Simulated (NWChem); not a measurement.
**doublet [SO3]− at 6 levels**

Aim: a comparison of 6 runs (UHF/STO-3G, UHF/6-311+G**, UPBE0/6-311+G**, UB3LYP/6-31G*, U-r2SCAN/6-311+G**, UPBE/6-311+G**) of doublet [SO3]−. 

The results are computed with NWChem 7.3.0.

31 further runs of the same task are left out: 5 that didn't finish, 26 set aside as unsound or not needed. Runs told in other sessions of the task aren't counted.

**What is known from experiment.**

Sulfur trioxide, SO₃, free molecule

The free SO₃ molecule is planar with D₃h symmetry, its three equivalent S–O bonds having strong multiple-bond character and a length of 1.4198 Å from infrared spectroscopy, a compiled value [8]. Removing one oxygen atom to leave SO₂ takes 342.7 kJ/mol in a reference compilation [7]. A static well depth exceeds the zero-kelvin dissociation energy by roughly 14 kJ/mol, the zero-point energy lost when the bond breaks.

For formation of the gas from the elements, reference works give enthalpies of −94.6 kcal/mol at 298.16 K [1], −94.39 kcal/mol at 298.15 K [2] and −395.4 kJ/mol [3]; these agree to within about 1 kJ/mol. The compiled standard molar entropy of the gas is 256.65 J/(mol K) at 298.15 K [4].

The electrons are firmly held, with a compiled first ionisation energy of 12.82 eV [6]. The oxygen atoms are only weakly basic: the compiled proton affinity is 588.3 kJ/mol [5], well below that of water.

The asymmetric stretch ν₃ is represented by an infrared band at 1396 cm⁻¹, assigned to SO₃ in an SO₂-containing mixed ice irradiated with soft X-rays at 50 K [9]. The same table also lists the band for unirradiated ice at 90 K [9], which makes its assignment to an irradiation product uncertain. It belongs in any case to a molecule in ice, and is a poor reference for the free molecule.

Sources

[1] a printed reference work, on thermodynamic properties and molecular dipole moments tables
[2] a printed reference work, on heats and free energies of formation of compounds
[3] a printed reference work, on standard thermodynamic properties of inorganic and organic substances
[4] a printed reference work, on thermochemical data of inorganic oxides and sulfates
[5] a printed reference work, on gas-phase proton affinities of small molecules
[6] a printed reference work, on ionisation energies of gas-phase atoms and small molecules
[7] a printed reference work, on melting points, boiling points and bond dissociation energies
[8] a printed reference work, on gas-phase molecular structures of inorganic molecules
[9] "The effect of broadband soft X-rays in SO2-containing ices: Implication on the photochemistry of ices towards young stellar objects" (2015, arXiv:1509.00237)

This is context; the session makes no direct comparison.

### Step 1. The system as given

[SO3]− has 4 atoms, charge -1, and is taken as a doublet. As SMILES of the parent species, `O=S(=O)=O`. Geometry: relaxed at PBE0-D4/def2-TZVP. That shape belongs to the parent species and isn't relaxed for this state.

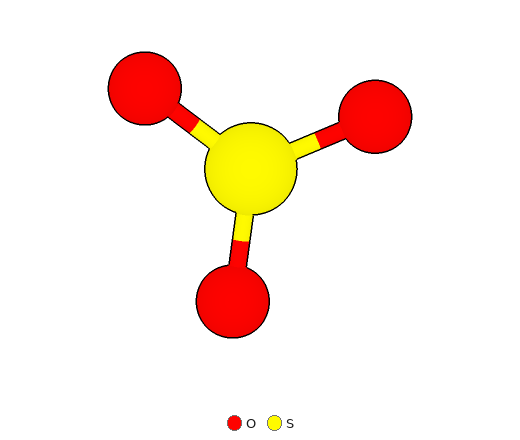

Viewed from a chosen angle; oxygen red, sulfur yellow.

### Step 2. The energy at UHF/STO-3G (run 1)

Input file job.nw:

```
start job
title "sulfur trioxide"
memory 2200 mb
charge -1
geometry noautosym nocenter noautoz
   O    -1.121570   -0.684610    0.536720
   S     0.000010   -0.000030   -0.000040
   O     1.308940   -0.327680    0.440460
   O    -0.187380    1.012320   -0.977150
end
basis spherical bse
   O library STO-3G
   S library STO-3G
end
scf
   doublet
   uhf
   thresh 1e-08
   maxiter 80
end
task scf
```

Started as:

```console
$ nwchem job.nw > job.out
```

Output:

```text
[...]
  functions       =    24
[...]
  wavefunction    = UHF
[...]
         Total SCF energy =   -614.082214896642
      One electron energy =  -1233.560370044009
      Two electron energy =    434.989187425631
 Nuclear repulsion energy =    184.488967721736
                       Sz =      0.5000
                 Sz(Sz+1) =      0.7500
                      S^2 =      0.7529
[...]
```

It took 0.9 s on 1 thread of AMD EPYC 9R45 (Zen 5), shared host; peak memory 0.099 GiB.

### Step 3. The energy at UHF/6-311+G(d,p) (run 2)

Input file struct.nw:

```
start struct
memory stack 880 mb heap 220 mb global 1100 mb
charge -1
geometry noautosym nocenter noautoz
  O    -1.121570   -0.684610    0.536720
  S     0.000010   -0.000030   -0.000040
  O     1.308940   -0.327680    0.440460
  O    -0.187380    1.012320   -0.977150
end
basis "ao basis" spherical bse
  * library 6-311+G**
end
scf
  doublet
  uhf
  thresh 1e-08
  maxiter 80
end
task scf energy
```

Started as:

```console
$ nwchem struct.nw > struct.out
```

Output:

```text
[...]
  functions       =    96
[...]
  wavefunction    = UHF
[...]
         Total SCF energy =   -622.059042056783
      One electron energy =  -1234.757126638877
      Two electron energy =    428.209116860358
 Nuclear repulsion energy =    184.488967721736
                       Sz =      0.5000
                 Sz(Sz+1) =      0.7500
                      S^2 =      0.7589
[...]
```

It took 44 s on 1 thread of AMD EPYC 9R45 (Zen 5), shared host; peak memory 0.1 GiB.

Runs 3 to 5 aren't shown in full; the table further down has their settings and results.

### Step 4. The energy at UPBE/6-311+G(d,p) (run 6)

Input file o3s.nw:

```
start o3s
title "O3S"
memory stack 880 mb heap 220 mb global 1100 mb
charge -1

geometry units bohr noautosym nocenter noautoz
O  -2.11946013 -1.29372540  1.01425381
S   0.00001890 -0.00005669 -0.00007559
O   2.47353811 -0.61922546  0.83234877
O  -0.35409688  1.91300755 -1.84654588
end

basis "ao basis" spherical bse
O library 6-311+G**
S library 6-311+G**
end

dft
xc xpbe96 cpbe96
mult 2
grid fine
convergence energy 1e-08
iterations 100
mulliken
print medium
end

task dft
```

Started as:

```console
$ nwchem o3s.nw > o3s.out
```

Output:

```text
[...]
          Wavefunction type:  spin polarized.
          No. of atoms     :     4
          No. of electrons :    41
[...]
          Charge           :    -1
          Spin multiplicity:     2
[...]
          AO basis - number of functions:    96
[...]
              XC Information
              --------------
          PerdewBurkeErnzerhof Exchange Functional  1.000
            Perdew 1991 LDA Correlation Functional  1.000 local
           PerdewBurkeErnz. Correlation Functional  1.000 non-local
[...]
 d= 0,ls=0.0,diis     1   -622.9592897752 -8.07D+02  1.68D-01  1.84D+00     1.0
[...]
 d= 0,ls=0.0,diis    12   -623.4917879630  2.73D-12  3.24D-06  1.94D-09     9.9
[...]
         Total DFT energy =     -623.491787962965
      One electron energy =    -1234.074458102298
           Coulomb energy =      477.518121946435
    Exchange-Corr. energy =      -51.424406328477
 Nuclear repulsion energy =      184.488954521376
[...]
      Total Density - Mulliken Population Analysis
     ---------------------------------------------
    Atom       Charge   Shell Charges
 -----------   ------   -------------------------------------------------------
    1 O    8     7.90   1.09  0.91  0.96  1.05  2.02  0.84  1.44 -0.47  0.05  0.02
    2 S   16    17.30   0.77  1.19  0.93  1.06  1.05  0.89  1.86  4.02  1.04  1.76  0.76  1.19  0.06  0.73
    3 O    8     7.90   1.09  0.91  0.96  1.05  2.02  0.84  1.44 -0.47  0.05  0.02
    4 O    8     7.90   1.09  0.91  0.96  1.05  2.02  0.84  1.44 -0.47  0.05  0.02
[...]
      <S2> =      0.7523 (Exact =     0.7500)
[...]
```

Wall time 11 s (1 thread of AMD EPYC 9R45 (Zen 5), shared host); peak memory 0.11 GiB.

### Step 5. The series

| run | level | iteration cap | module | energy (Eh) | HOMO energy (eV) | LUMO energy (eV) | ⟨S²⟩ | wall time |
| --- | --- | --- | --- | --- | --- | --- | --- | --- |
| 1 | UHF/STO-3G | 80 | scf | -614.082215 | 4.06 | 15.51 | 0.753 | 0.9 s |
| 2 | UHF/6-311+G** | 80 | scf | -622.059042 | -1.16 | 5.78 | 0.759 | 44 s |
| 3 | UPBE0/6-311+G** | 100 | dft | -623.491440 | – | – | 0.754 | 11 s |
| 4 | UB3LYP/6-31G* (Cartesian functions) | 100 | dft | -623.732714 | 3.68 | 5.33 | 0.753 | 7.8 s |
| 5 | U-r2SCAN/6-311+G** | 100 | dft | -623.744609 | 1.93 | 2.68 | 0.756 | 13 s |
| 6 | UPBE/6-311+G** | 100 | dft | -623.491788 | 2.03 | 2.70 | 0.752 | 11 s |

### Step 6. What came out

| quantity | value |
| --- | --- |
| run 6: total energy | -623.49179 Eh |
| run 6: HOMO energy (highest over α and β) | 2.03 eV |
| run 6: LUMO energy (lowest over α and β) | 2.70 eV |
| run 6: ⟨S²⟩ | 0.752 |

**Reading.** Totals of different functionals can't be ranked against each other. In runs 1, 4, 5, 6 the HOMO lies above zero, from self-interaction, a short basis or an electron that isn't bound. In run 1 the basis is minimal, so the values are rough. All runs together took 87 s, the longest 44 s.
